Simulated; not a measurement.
**HBr (hydrogen bromide): BHLYP/cc-pVTZ**

What is the vertical singlet–triplet gap of HBr (hydrogen bromide) at BHLYP/cc-pVTZ? 

Program for the calculation: unnamed code.

30 further runs of the same task are left out: 30 set aside as unsound or not needed.

**Experimental background.**

Compiled equilibrium bond lengths of gaseous HBr are 0.1414 nm from spectroscopy [12] and 1.4145 Å from microwave spectroscopy [14]; a bond length of 1.41 Å is also tabulated [13]. Rotational constants were obtained from infrared line positions of the gas in an absorption cell, with a grating spectrometer that fully separated the lines of the two bromine isotopes [8]. For H⁷⁹Br, B₀ is 8.3516 ± 0.0001 cm⁻¹ and B₁ is 8.1190 ± 0.0001 cm⁻¹; for H⁸¹Br they are 8.3490 ± 0.0002 and 8.1165 ± 0.0002 cm⁻¹ [8]. The derived equilibrium constant of H⁷⁹Br, Bₑ = 8.4678 ± 0.0001 cm⁻¹ [8], is the one that corresponds to a calculated minimum-energy geometry. A compiled B of 8.46 cm⁻¹ [7] lies close to this equilibrium constant and well above B₀. The same infrared study places the fundamental of H⁷⁹Br at 2558.939 ± 0.001 cm⁻¹, and the first overtone at 5027.378 cm⁻¹ for H⁷⁹Br and 5026.636 cm⁻¹ for H⁸¹Br [8]. It also quotes a third overtone of H⁷⁹Br at 9694.495 cm⁻¹ from earlier photographic work [8]. Anharmonic analysis of the band centres gives a harmonic frequency ωₑ of 2649.855 cm⁻¹ for H⁷⁹Br [8]. Anharmonicity thus lowers the fundamental by about 91 cm⁻¹, and a harmonic calculation belongs beside ωₑ. Of the compiled stretching frequencies, 2558 cm⁻¹ for the vapour [18] matches the fundamental and 2650 cm⁻¹ [12] the harmonic value.

The compiled dissociation energies are 87.5 kcal/mol at 298 K [1], 87 kcal/mol [3] and 362 kJ/mol [2], which agree to within about 4 kJ/mol. A static well depth computed without spin-orbit coupling lies higher than the dissociation energy at absolute zero for two reasons: the zero-point energy of the molecule takes away about 16 kJ/mol, and the spin-orbit stabilisation of the free bromine atom about 15 kJ/mol more. At 298 K, thermal enthalpy restores about 4 kJ/mol. The enthalpy of formation of the gas from the elements is compiled as −36.2 kJ/mol [4, 5] and as −8.66 kcal/mol [6], the same value in different units; at 298 K the reference state of bromine is the liquid, so a calculation that starts from gaseous Br₂ must also include its vaporisation. The permanent dipole moment is compiled as 2.74 × 10⁻³⁰ C m [9], 0.82 D [10] and 0.827 D [11], which agree to about one per cent. Mean polarisability volumes are 3.49 Å³ from molar refraction [16], 3.58 × 10⁻²⁴ cm³ in an older compilation [15] and 3.61 × 10⁻²⁴ cm³ [17]; 1 Å³ equals 10⁻²⁴ cm³, so these values span 0.12 Å³. For the deuterated molecule DBr, the magnitude of the ⁷⁹Br nuclear quadrupole coupling is compiled as 533 MHz [19]. Comparison with a computed electric field gradient also requires the quadrupole moment of the ⁷⁹Br nucleus.

Sources

[1] a printed reference work, on bond dissociation energies of gaseous molecules
[2] a printed reference work, on chemical bonds, bond energies and intermolecular forces
[3] a printed reference work, on electronegativity, bond polarity and oxidation numbers
[4] a printed reference work, on thermochemical and physical properties of inorganic compounds
[5] a printed reference work, on standard thermodynamic data of elements and compounds
[6] a printed reference work, on heats and free energies of formation of compounds
[7] a printed reference work, on rotational energy levels and spectroscopy of linear molecules
[8] "Infrared Spectrum of Hydrobromic Aid" (1960, doi:10.6028/jres.064A.039)
[9] a printed reference work, on preparation and properties of halogens and hydrogen halides
[10] a printed reference work, on bond lengths and dipole moments of small molecules
[11] a printed reference work, on permittivity and dipole moments of gases
[12] a printed reference work, on molecular spectroscopy data for small molecules
[13] a printed reference work, on bond energies and bond lengths of simple molecules
[14] a printed reference work, on bond lengths and angles of gas-phase inorganic molecules
[15] a printed reference work, on heats of formation and intermolecular forces of molecules
[16] a printed reference work, on dipole moments and polarizabilities of small molecules
[17] a printed reference work, on molecular dipole moments, polarizabilities and electron affinities
[18] a printed reference work, on XH stretching frequencies of simple hydrides
[19] a printed reference work, on nuclear quadrupole coupling in diatomic halides

The runs below aren't set against these values.

## 1. The molecule

HBr: 2 atoms, total charge 0, spin state singlet. As SMILES, `Br`. The shape is that of a PBE0-D4/def2-TZVP optimisation.

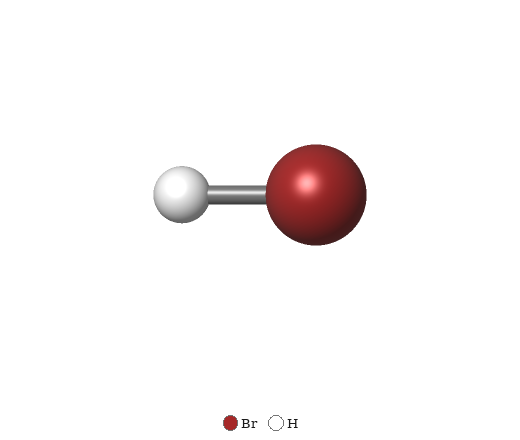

Viewed from a chosen angle; bromine red, hydrogen white.

## 2. A single-point energy at BHLYP/cc-pVTZ

Contents of input.yaml:

```yaml
crystal:
  periodic: [false, false, false]
  atoms:
    - {symbol: Br, position_ang: [-0.603220, 0.217960, -0.305050]}
    - {symbol: H, position_ang: [0.603220, -0.217960, 0.305050]}
basis:
  gaussian:
    orbitals: cc-pVTZ
output: {orbitals: {seedname: orbitals}}
accuracy: high
hamiltonian:
  xc: {name: BHLYP}
```

Run with:

```sh
dft run input.yaml --threads 1 --pin off --max-ram 3480MiB --events-out events.jsonl --progress --plain --runs-dir runs
```

The program printed:

```text
Warning: RAYON_NUM_THREADS=1 ignored (pool sized by the plan → 1); use --threads N
Functional definition: BHLYP
  name "BHLYP"
  parameter a = 0.5
  exchange = (1 - a)*b88_x + a*exact_x
  correlation = lyp_c
735 factors; integrals over basis functions are off by at most 4.3e-9 eV
mean field evaluation 1: about -70063.5739 eV, gradient 6.3e0 eV
mean field evaluation 2: about -70063.6878 eV, gradient 4.3e0 eV
mean field evaluation 4: about -70063.7314 eV, gradient 7.8e-1 eV
mean field evaluation 8: about -70063.7514 eV, gradient 4.4e-3 eV
mean field evaluation 16: about -70063.7514 eV, gradient 2.8e-8 eV
mean field -70063.75137680 eV, -2574.7953721809 hartree, gradient 2.7e-8 eV, S^2 0.000000; 0 other end points of the search recorded, 0 dependent functions left out
reference -70063.75139361 eV, -2574.7953727988 hartree; 18, 18 occupied and 39, 39 virtual orbitals, 735 factors
Total energy: -70063.75139361 eV, -2574.7953727988 hartree
```

Wall time 1.9 s (1 thread of Arm Neoverse V2, shared host); peak memory 0.11 GiB.

## 3. The triplet at the same level

Contents of job.yaml:

```yaml
basis:
  gaussian:
    orbitals: cc-pVTZ
crystal:
  periodic: [false, false, false]
  atoms:
    - {symbol: Br, position_ang: [-0.603220, 0.217960, -0.305050]}
    - {symbol: H, position_ang: [0.603220, -0.217960, 0.305050]}
total_charge: 0
magnetization:
  spin_polarized: true
  initial_magnetization: 2
hamiltonian:
  xc: {name: BHLYP}
accuracy: high
output:
  orbitals: {seedname: orbitals}
```

Run with:

```sh
dft run job.yaml --threads 1 --pin off --max-ram 3480MiB --events-out events.jsonl --progress --plain --runs-dir runs
```

The program printed:

```text
Warning: RAYON_NUM_THREADS=1 ignored (pool sized by the plan → 1); use --threads N
[... 5 set-up lines as earlier in the session ...]
735 factors; integrals over basis functions are off by at most 4.3e-9 eV
mean field evaluation 1: about -70057.0004 eV, gradient 7.5e0 eV
mean field evaluation 2: about -70057.3255 eV, gradient 4.1e0 eV
mean field evaluation 4: about -70057.3876 eV, gradient 8.9e-1 eV
mean field evaluation 8: about -70057.4581 eV, gradient 6.3e-2 eV
mean field evaluation 16: about -70057.4582 eV, gradient 2.3e-5 eV
mean field -70057.45819162 eV, -2574.5641018914 hartree, gradient 2.7e-8 eV, S^2 2.005128; 0 other end points of the search recorded, 0 dependent functions left out
reference -70057.45820801 eV, -2574.5641024936 hartree; 19, 17 occupied and 38, 40 virtual orbitals, 735 factors
Total energy: -70057.45820801 eV, -2574.5641024936 hartree
```

Wall time 3.9 s (1 thread of Arm Neoverse V2, shared host); peak memory 0.15 GiB.

## 4. Summary of results

At BHLYP/cc-pVTZ:

| quantity | value |
| --- | --- |
| singlet: total energy | -2574.79537 Eh |
| singlet: HOMO energy | -9.93 eV |
| singlet: LUMO energy | 0.63 eV |
| singlet: HOMO–LUMO gap | 10.55 eV |
| triplet: total energy | -2574.56410 Eh |
| triplet: HOMO energy (highest over α and β) | -3.73 eV |
| triplet: ⟨S²⟩ | 2.005 |
| vertical energy of the triplet above the singlet | 6.293 eV |

At this shape the triplet lies 6.29 eV (145 kcal/mol) above the singlet.
